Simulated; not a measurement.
# Li2Se: relaxing cell and atoms

The task, for Li2Se: one run (relaxing cell and atoms).

Method: DFT PBE, scalar-relativistic, plane waves, PAW.

**What was measured.**

A printed reference work (textbook) reports, for a bulk crystal of Li2Se: lattice constant a 6.002 Å.

The session ends by setting its results against them.

## (1) The starting structure

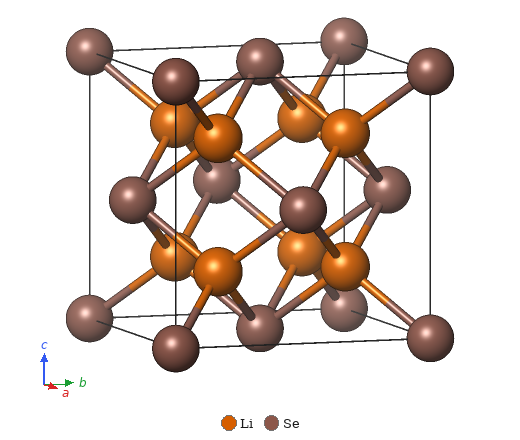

The starting structure, seen slightly off an axis (lithium orange, selenium brown). Atoms on the faces are drawn again on the opposite ones. The cell drawn here is the conventional one, which holds 4 of the cells typed in the input.

As a file:

```cif
data_structure
_symmetry_space_group_name_H-M 'P 1'
_symmetry_Int_Tables_number 1
_cell_length_a 4.2462
_cell_length_b 4.2462
_cell_length_c 4.2462
_cell_angle_alpha 60.000
_cell_angle_beta 60.000
_cell_angle_gamma 60.000
_cell_volume 54.14
loop_
_atom_site_label
_atom_site_type_symbol
_atom_site_fract_x
_atom_site_fract_y
_atom_site_fract_z
_atom_site_occupancy
Li1 Li 0.25000 0.25000 0.25000 1
Li2 Li 0.75000 0.75000 0.75000 1
Se1 Se 0.00000 0.00000 0.00000 1
```

The structure comes from the Crystallography Open Database.

## (2) Relaxing cell and atoms: Li2Se, no spin

input.yaml

```yaml
crystal:
  lattice:
    - [0.0, 3.0025, 3.0025]
    - [3.0025, 0.0, 3.0025]
    - [3.0025, 3.0025, 0.0]
  atoms:
    - { symbol: Li, position: [0.25, 0.25, 0.25] }
    - { symbol: Li, position: [0.75, 0.75, 0.75] }
    - { symbol: Se, position: [0.0, 0.0, 0.0] }
scf:
  occupations: { method: gaussian, width: 0.02 }
output:
  forces: true
  stress: true
  eigenvalues: true
  write_density: true
  write_potential: true
  elf: true
  volumetric_format: npy
kpoints:
  mp_grid: { grid: [8, 8, 8] }
hamiltonian:
  xc: pbe
relax:
  f_tol: 0.01
  adjacent_minimum: "off"
  cell: { stress_tol: 0.05 }
```

Command:

```
$ dft run input.yaml --threads 1 --pin off --max-ram 3072MiB --backend cpu --events-out ev --progress --plain --runs-dir out
```

Standard output:

```text
Warning: RAYON_NUM_THREADS=1 ignored (pool sized by the plan → 1); use --threads N
Engine: dft, x86_64-unknown-linux-gnu
Pseudopotentials: kind: paw
Pseudopotential: Li, paw, valence charge 3, recommended cutoff 420 eV (normal), Li.paw
Pseudopotential: Se, paw, valence charge 16, recommended cutoff 420 eV (normal), Se.paw
Functional definition: PBE
  parameter kappa = 0.804
  parameter beta = 0.06672455060314922
  exchange = pbe_x(kappa = kappa, mu = beta*pi^2/3)
  correlation = pbe_c(beta = beta)
Crystal: 3 atoms, lattice volume = 54.135 Å³
Basis set: ecut = 420 eV, 1067 PW (Γ), exchange–correlation on 60×60×60 points (8 copies of the dense FFT grid, shifted against one another)
Bands: 15, of which v1, the nominal top of the filled ones, is band 11 counted from 1 (10 counted from 0)
Symmetry: 48 space group operations
Space group: Fm-3m (ITA 225), of the structure as read, at distance tolerance 3.8e-5 Å
k-points: 29 of 512
Non-local potential: Li, projectors of the file, l = 0: 3, l = 1: 2, l = 2: 1
Non-local potential: Se, projectors of the file, l = 0: 2, l = 1: 2, l = 2: 3, l = 3: 1
PAW form: soft (Blöchl's): semilocal exchange-correlation on the pseudo side does not see the compensation charge
PAW one-centre angular grid: Li, 110 points (default); XC on 64 Gauss nodes
PAW one-centre angular grid: Se, 590 points (default); XC on 64 Gauss nodes
Initial density: superposition of atomic densities (neutral atoms: chi_scale 0, normalization atom), corrected by the library's trained network
Initial wavefunctions: pseudopotential atomic-orbital guess
Functional: x = pbe(κ = 0.804, μ = 0.2195149727645171), c = pbe(β = 0.06672455060314922)
SCF iter   1: F=—  HF=-5882.266202 eV  |F-HF|=—  |Δ(HF+E_count)|=         —  Δρ=4.25e-4  dr2=9.45e-5  ethr=1.77e-3  ⟨swp⟩=5.8  Hψ=2019  notcnv=0
preconditioner: auto → none  [insulator: Δε(μ)=2.985 eV  Ē_g=10.388 eV  σ=0.020 eV  W_gap=1.00  n_scr=14 (ndim 8)  ℏωp=14.3 eV  f_vac=0.048  D(μ)=0.00/eV (n_scr^D=0)  ε∞_Penn≈2.9]
SCF iter   2: F=—  HF=-5882.266172 eV  |F-HF|=—  |Δ(HF+E_count)|=   3.02e-5  Δρ=3.50e-4  dr2=1.10e-4  ethr=4.30e-7  ⟨swp⟩=2.0  Hψ=1086  notcnv=0
SCF iter   3: F=—  HF=-5882.266139 eV  |F-HF|=—  |Δ(HF+E_count)|=   3.28e-5  Δρ=1.68e-4  dr2=2.18e-5  ethr=4.30e-7  ⟨swp⟩=2.9  Hψ=734  notcnv=0
SCF iter   4: F=—  HF=-5882.266144 eV  |F-HF|=—  |Δ(HF+E_count)|=   5.67e-6  Δρ=6.71e-5  dr2=3.71e-6  ethr=9.89e-8  ⟨swp⟩=2.0  Hψ=754  notcnv=0
SCF iter   5: F=—  HF=-5882.266143 eV  |F-HF|=—  |Δ(HF+E_count)|=   1.26e-6  Δρ=3.09e-5  dr2=7.85e-7  ethr=1.69e-8  ⟨swp⟩=2.2  Hψ=589  notcnv=0
SCF iter   6: F=—  HF=-5882.266143 eV  |F-HF|=—  |Δ(HF+E_count)|=   3.19e-7  Δρ=1.29e-5  dr2=1.41e-7  ethr=3.57e-9  ⟨swp⟩=2.4  Hψ=639  notcnv=0
SCF iter   7: F=-5882.266143 eV  HF=-5882.266143 eV  |F-HF|=1.22e-8  |Δ(HF+E_count)|=   6.35e-8  Δρ=3.58e-6  dr2=1.07e-8  ethr=4.55e-10  ⟨swp⟩=7.6  Hψ=2335  notcnv=0
SCF 1 converged in 7 iterations: F = -5882.266143 eV  dr2 = 1.07e-8
relax step   1: F+E_penalty+E_count = -5882.26614276 eV  Δ(F+E_penalty+E_count) = +0.000e0 eV  max|allowed force component| = 2.313e-17 eV/Å  Δτ_max = 0.0000 Å  P = +0.023 GPa  Ω = 54.135 Å³  (7 SCF iters, dr2 threshold 1.00e-7 eV, accepted)
Initial density: handed on by an earlier stage of this run
Initial wavefunctions: pseudopotential atomic-orbital guess (no wavefunctions were taken with the density)
iter 1 solved again at ethr=3.38e-7 eV; its pass at ethr=3.10e-3 eV (dr2=7.44e-5 eV) is discarded
SCF iter   1: F=—  HF=-5882.266138 eV  |F-HF|=—  |Δ(HF+E_count)|=         —  Δρ=3.09e-6  dr2=4.92e-9  ethr=3.38e-7  ⟨swp⟩=2.0  Hψ=2982  notcnv=0
eigensolver tolerance schedule: the retry pair's looser diagonalisation over-reported the residual by 15117.76 of it (diagonalisation noise at an unbounded share of the residual, at the tolerance the schedule requests for it); recorded, not acted on — ethr = c·dr2/N_el stays at c = 1.0e-1
preconditioner: auto → none  [insulator: Δε(μ)=2.981 eV  Ē_g=10.386 eV  σ=0.020 eV  W_gap=1.00  n_scr=14 (ndim 8)  ℏωp=14.3 eV  f_vac=0.048  D(μ)=0.00/eV (n_scr^D=0)  ε∞_Penn≈2.9]
SCF iter   2: F=—  HF=-5882.266143 eV  |F-HF|=—  |Δ(HF+E_count)|=   4.70e-6  Δρ=1.35e-6  dr2=1.00e-9  ethr=2.24e-11  ⟨swp⟩=2.6  Hψ=786  notcnv=0
SCF iter   3: F=—  HF=-5882.266143 eV  |F-HF|=—  |Δ(HF+E_count)|=  2.96e-10  Δρ=4.90e-7  dr2=9.24e-11  ethr=4.56e-12  ⟨swp⟩=2.0  Hψ=544  notcnv=0
SCF iter   4: F=—  HF=-5882.266143 eV  |F-HF|=—  |Δ(HF+E_count)|=  1.36e-10  Δρ=3.05e-7  dr2=3.98e-11  ethr=1.00e-12  ⟨swp⟩=5.0  Hψ=1700  notcnv=0
SCF iter   5: F=-5882.266143 eV  HF=-5882.266143 eV  |F-HF|=2.73e-12  |Δ(HF+E_count)|=  5.73e-11  Δρ=4.32e-8  dr2=1.46e-12  ethr=1.00e-12  ⟨swp⟩=5.0  Hψ=1597  notcnv=0
SCF 2 converged in 5 iterations: F = -5882.266143 eV  dr2 = 1.46e-12
relax step   2: F+E_penalty+E_count = -5882.26614276 eV  Δ(F+E_penalty+E_count) = -6.902e-9 eV  max|allowed force component| = 1.388e-17 eV/Å  Δτ_max = 0.0000 Å  P = +0.023 GPa  Ω = 54.135 Å³  stress off target by 2.32e-2 GPa  SCF on the basis re-selected at this cell (its energy is not comparable with the rows above)  (5 SCF iters)
basis re-selected at this cell: Δ(F+E_penalty+E_count) = -6.902e-9 eV, ΔP = +0.000 GPa vs the last step (what re-selecting the basis moved, of the pressure what is left beyond the Pulay correction that the steps carried, after the strain that the cell walked since its last selection, with what the two solves' SCF thresholds leave and, on support functions, any second-order correction that the steps lacked; it is no measure of the basis error at this ecutwfc). This SCF's stress stands 2.32e-2 GPa from its target on what of the cell is left free (relax.cell.stress_tol is 5.00e-2 GPa) and its largest allowed force component is 1.39e-17 eV/Å (relax.f_tol is 1.00e-2 eV/Å): within both
SCF converged after 5 iterations
Free energy (F): -5882.266143 eV
Harris-Foulkes:  -5882.266143 eV  (|F-HF|=2.73e-12)
Internal energy: -5882.266143 eV  (E = F + TS)
E sigma→0 (E₀):  -5882.266143 eV
Fermi energy:    4.896112 eV
--- Per-component energies (eV) ---
  E_band       = -590.157752
  E_kinetic    = 164.181201
  E_local      = -3020.243686  (includes V_loc(G=0)·N_el)
  E_nonlocal   = -662.863085
  E_hartree    = 1431.105654
  E_xc         = -127.118198
  E_vxc        = -127.767801  (∫ρ·V_xc dr)
  E_paw        = -1952.991521  (= ΣΔE_a)
  E_vpaw       = 194.324683  (= ΣTr[D̂ρ^β])
  E_aug_tail   = -0.000435  (compensation charges beyond the density's cutoff)
  E_ewald      = -1714.336072
  E_smearing   = -0.000000  (= −TS)
  E_closure    = 0.000000  (closes the sum)
  Σ components = -5882.266143   (vs F -5882.266143, Δ=0.00e0)
--- Forces (eV/Å), atoms counted from 1 ---
  atom   1  Li     0.00000000     0.00000000    -0.00000000
  atom   2  Li     0.00000000    -0.00000000     0.00000000
  atom   3  Se    -0.00000000     0.00000000     0.00000000
  max |Σ_I F_I| component: 4.16e-17 eV/Å
--- Stress (GPa, compression-positive) ---
        0.023218       0.000000       0.000000
       -0.000000       0.023218       0.000000
        0.000000      -0.000000       0.023218
  P = ⅓ Tr σ = 0.0232 GPa (0.232 kbar)
--- Band table (eV; the first three rows and the last of 29) ---
  k-point 0: bands = ["-42.1804", "-42.1804", "-42.1804", "-42.1762", "-42.1762", "-41.2930", "-41.2692", "-7.9868", "3.4057", "3.4057", "3.4057", "6.7861", "9.0342", "9.0342", "9.0342"]
  k-point 1: bands = ["-42.1805", "-42.1804", "-42.1804", "-42.1762", "-42.1762", "-41.2920", "-41.2699", "-7.9385", "2.7548", "3.3139", "3.3139", "7.2768", "9.2627", "9.2627", "9.3956"]
  k-point 2: bands = ["-42.1808", "-42.1803", "-42.1803", "-42.1762", "-42.1762", "-41.2892", "-41.2720", "-7.8155", "1.6512", "3.1167", "3.1167", "7.9289", "9.5750", "9.5750", "10.2902"]
  k-point 28: bands = ["-42.1810", "-42.1810", "-42.1802", "-42.1762", "-42.1762", "-41.2798", "-41.2798", "-7.5070", "1.5080", "1.5080", "1.6570", "8.5611", "9.7918", "11.4404", "11.4404"]
--- Relaxed structure (1 steps of the walk, 1 accepted, 1 SCFs on fresh bases) ---
  F+E_penalty+E_count = -5882.26614276 eV   max|allowed force component| = 1.388e-17 eV/Å   (the final SCF, on the basis selected at the relaxed cell)
  cell:  # Å, volume = 54.1351 Å³
    - [0.0, 3.0025, 3.0025]
    - [3.0025, 0.0, 3.0025]
    - [3.0025, 3.0025, 0.0]
  atoms:
    - { symbol: Li, position: [0.25, 0.25, 0.25] }
    - { symbol: Li, position: [0.75, 0.75, 0.75] }
    - { symbol: Se, position: [0.0, 0.0, 0.0] }
```

Run time: 3 s. Hardware: 1 thread of Intel Xeon Platinum 8375C at 2.90GHz (Ice Lake), shared host; peak memory 0.4 GiB.

Step by step:

```
step  E - E(step 1) (eV/cell)  largest force component (eV/Å)  pressure (GPa)  volume (Å³)
   1                   0.0000                          0.0000            0.02        54.14
   2                   0.0000                          0.0000            0.02        54.14
```

Step 1 is the start. Step 2 repeats the geometry before it on a plane-wave basis chosen anew for that cell, so its energy is not comparable with the rows above.

Lengths and angles in the start's conventional setting:

|  | before | after | change |
| --- | --- | --- | --- |
| a (Å) | 6.005 | 6.005 | 0.0 % |
| b (Å) | 6.005 | 6.005 | 0.0 % |
| c (Å) | 6.005 | 6.005 | 0.0 % |
| volume (Å³/atom) | 18.05 | 18.05 | 0.0 % |
| shortest distance (Å) | 2.600 | 2.600 | 0.0 % |
| space group (0.01 Å) | Fm-3m | Fm-3m | same |

Forces and stress were held to the start's 48 operations: a distortion of lower symmetry was not tested.

Axes a, b and c in the maps are those of the conventional cell.

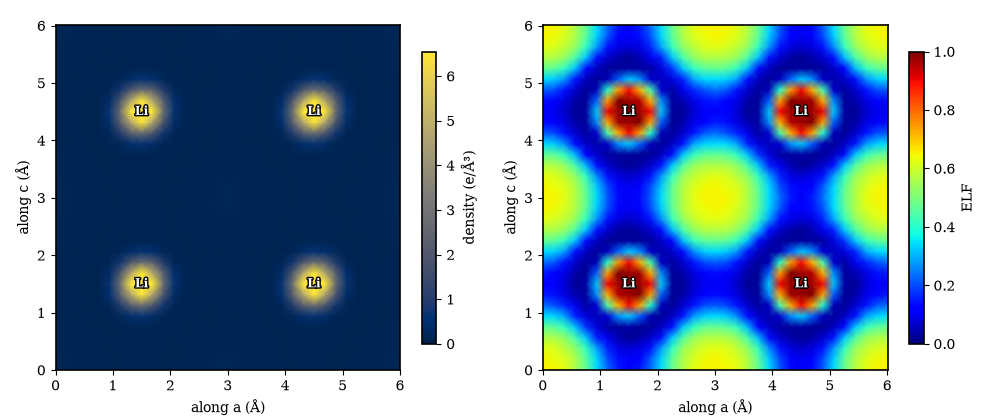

Density (left) and ELF (right) in the ac plane at y = 0.250 (fractional), which holds Li. Only atoms in the plane are labelled; the density scale stops at 6.55 e/Å³. Both are smooth PAW fields of the valence electrons: close to the nuclei they are not physical.

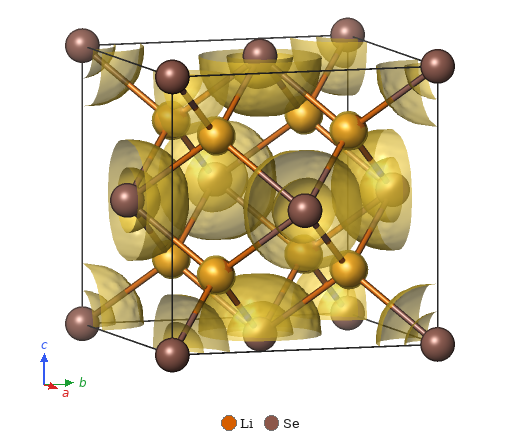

Surface of ELF = 0.75, a little under the main maxima, drawn in one cell.

The highest ELF values outside the cores: 0.81 in the shell around Se, 1.0 Å from Se.

## (3) The runs side by side

```
step  volume (Å³/atom)  pressure (GPa)  energy (eV)  gap on the mesh (eV)  time
   2             18.05             0.0    -5882.266                  2.98   3 s
```

```
                           quantity                                                                      value
relaxed cell, step 2 (conventional)  a = 6.005 Å, b = 6.005 Å, c = 6.005 Å, α = 90.00°, β = 90.00°, γ = 90.00°
```

**Reading.** Measured lattice constant a of Li2Se: 6.002 Å (a printed reference work (textbook)). This calculation gives 6.005 Å (0.0 %). That is the cell relaxed with PBE, without thermal expansion or zero-point motion.
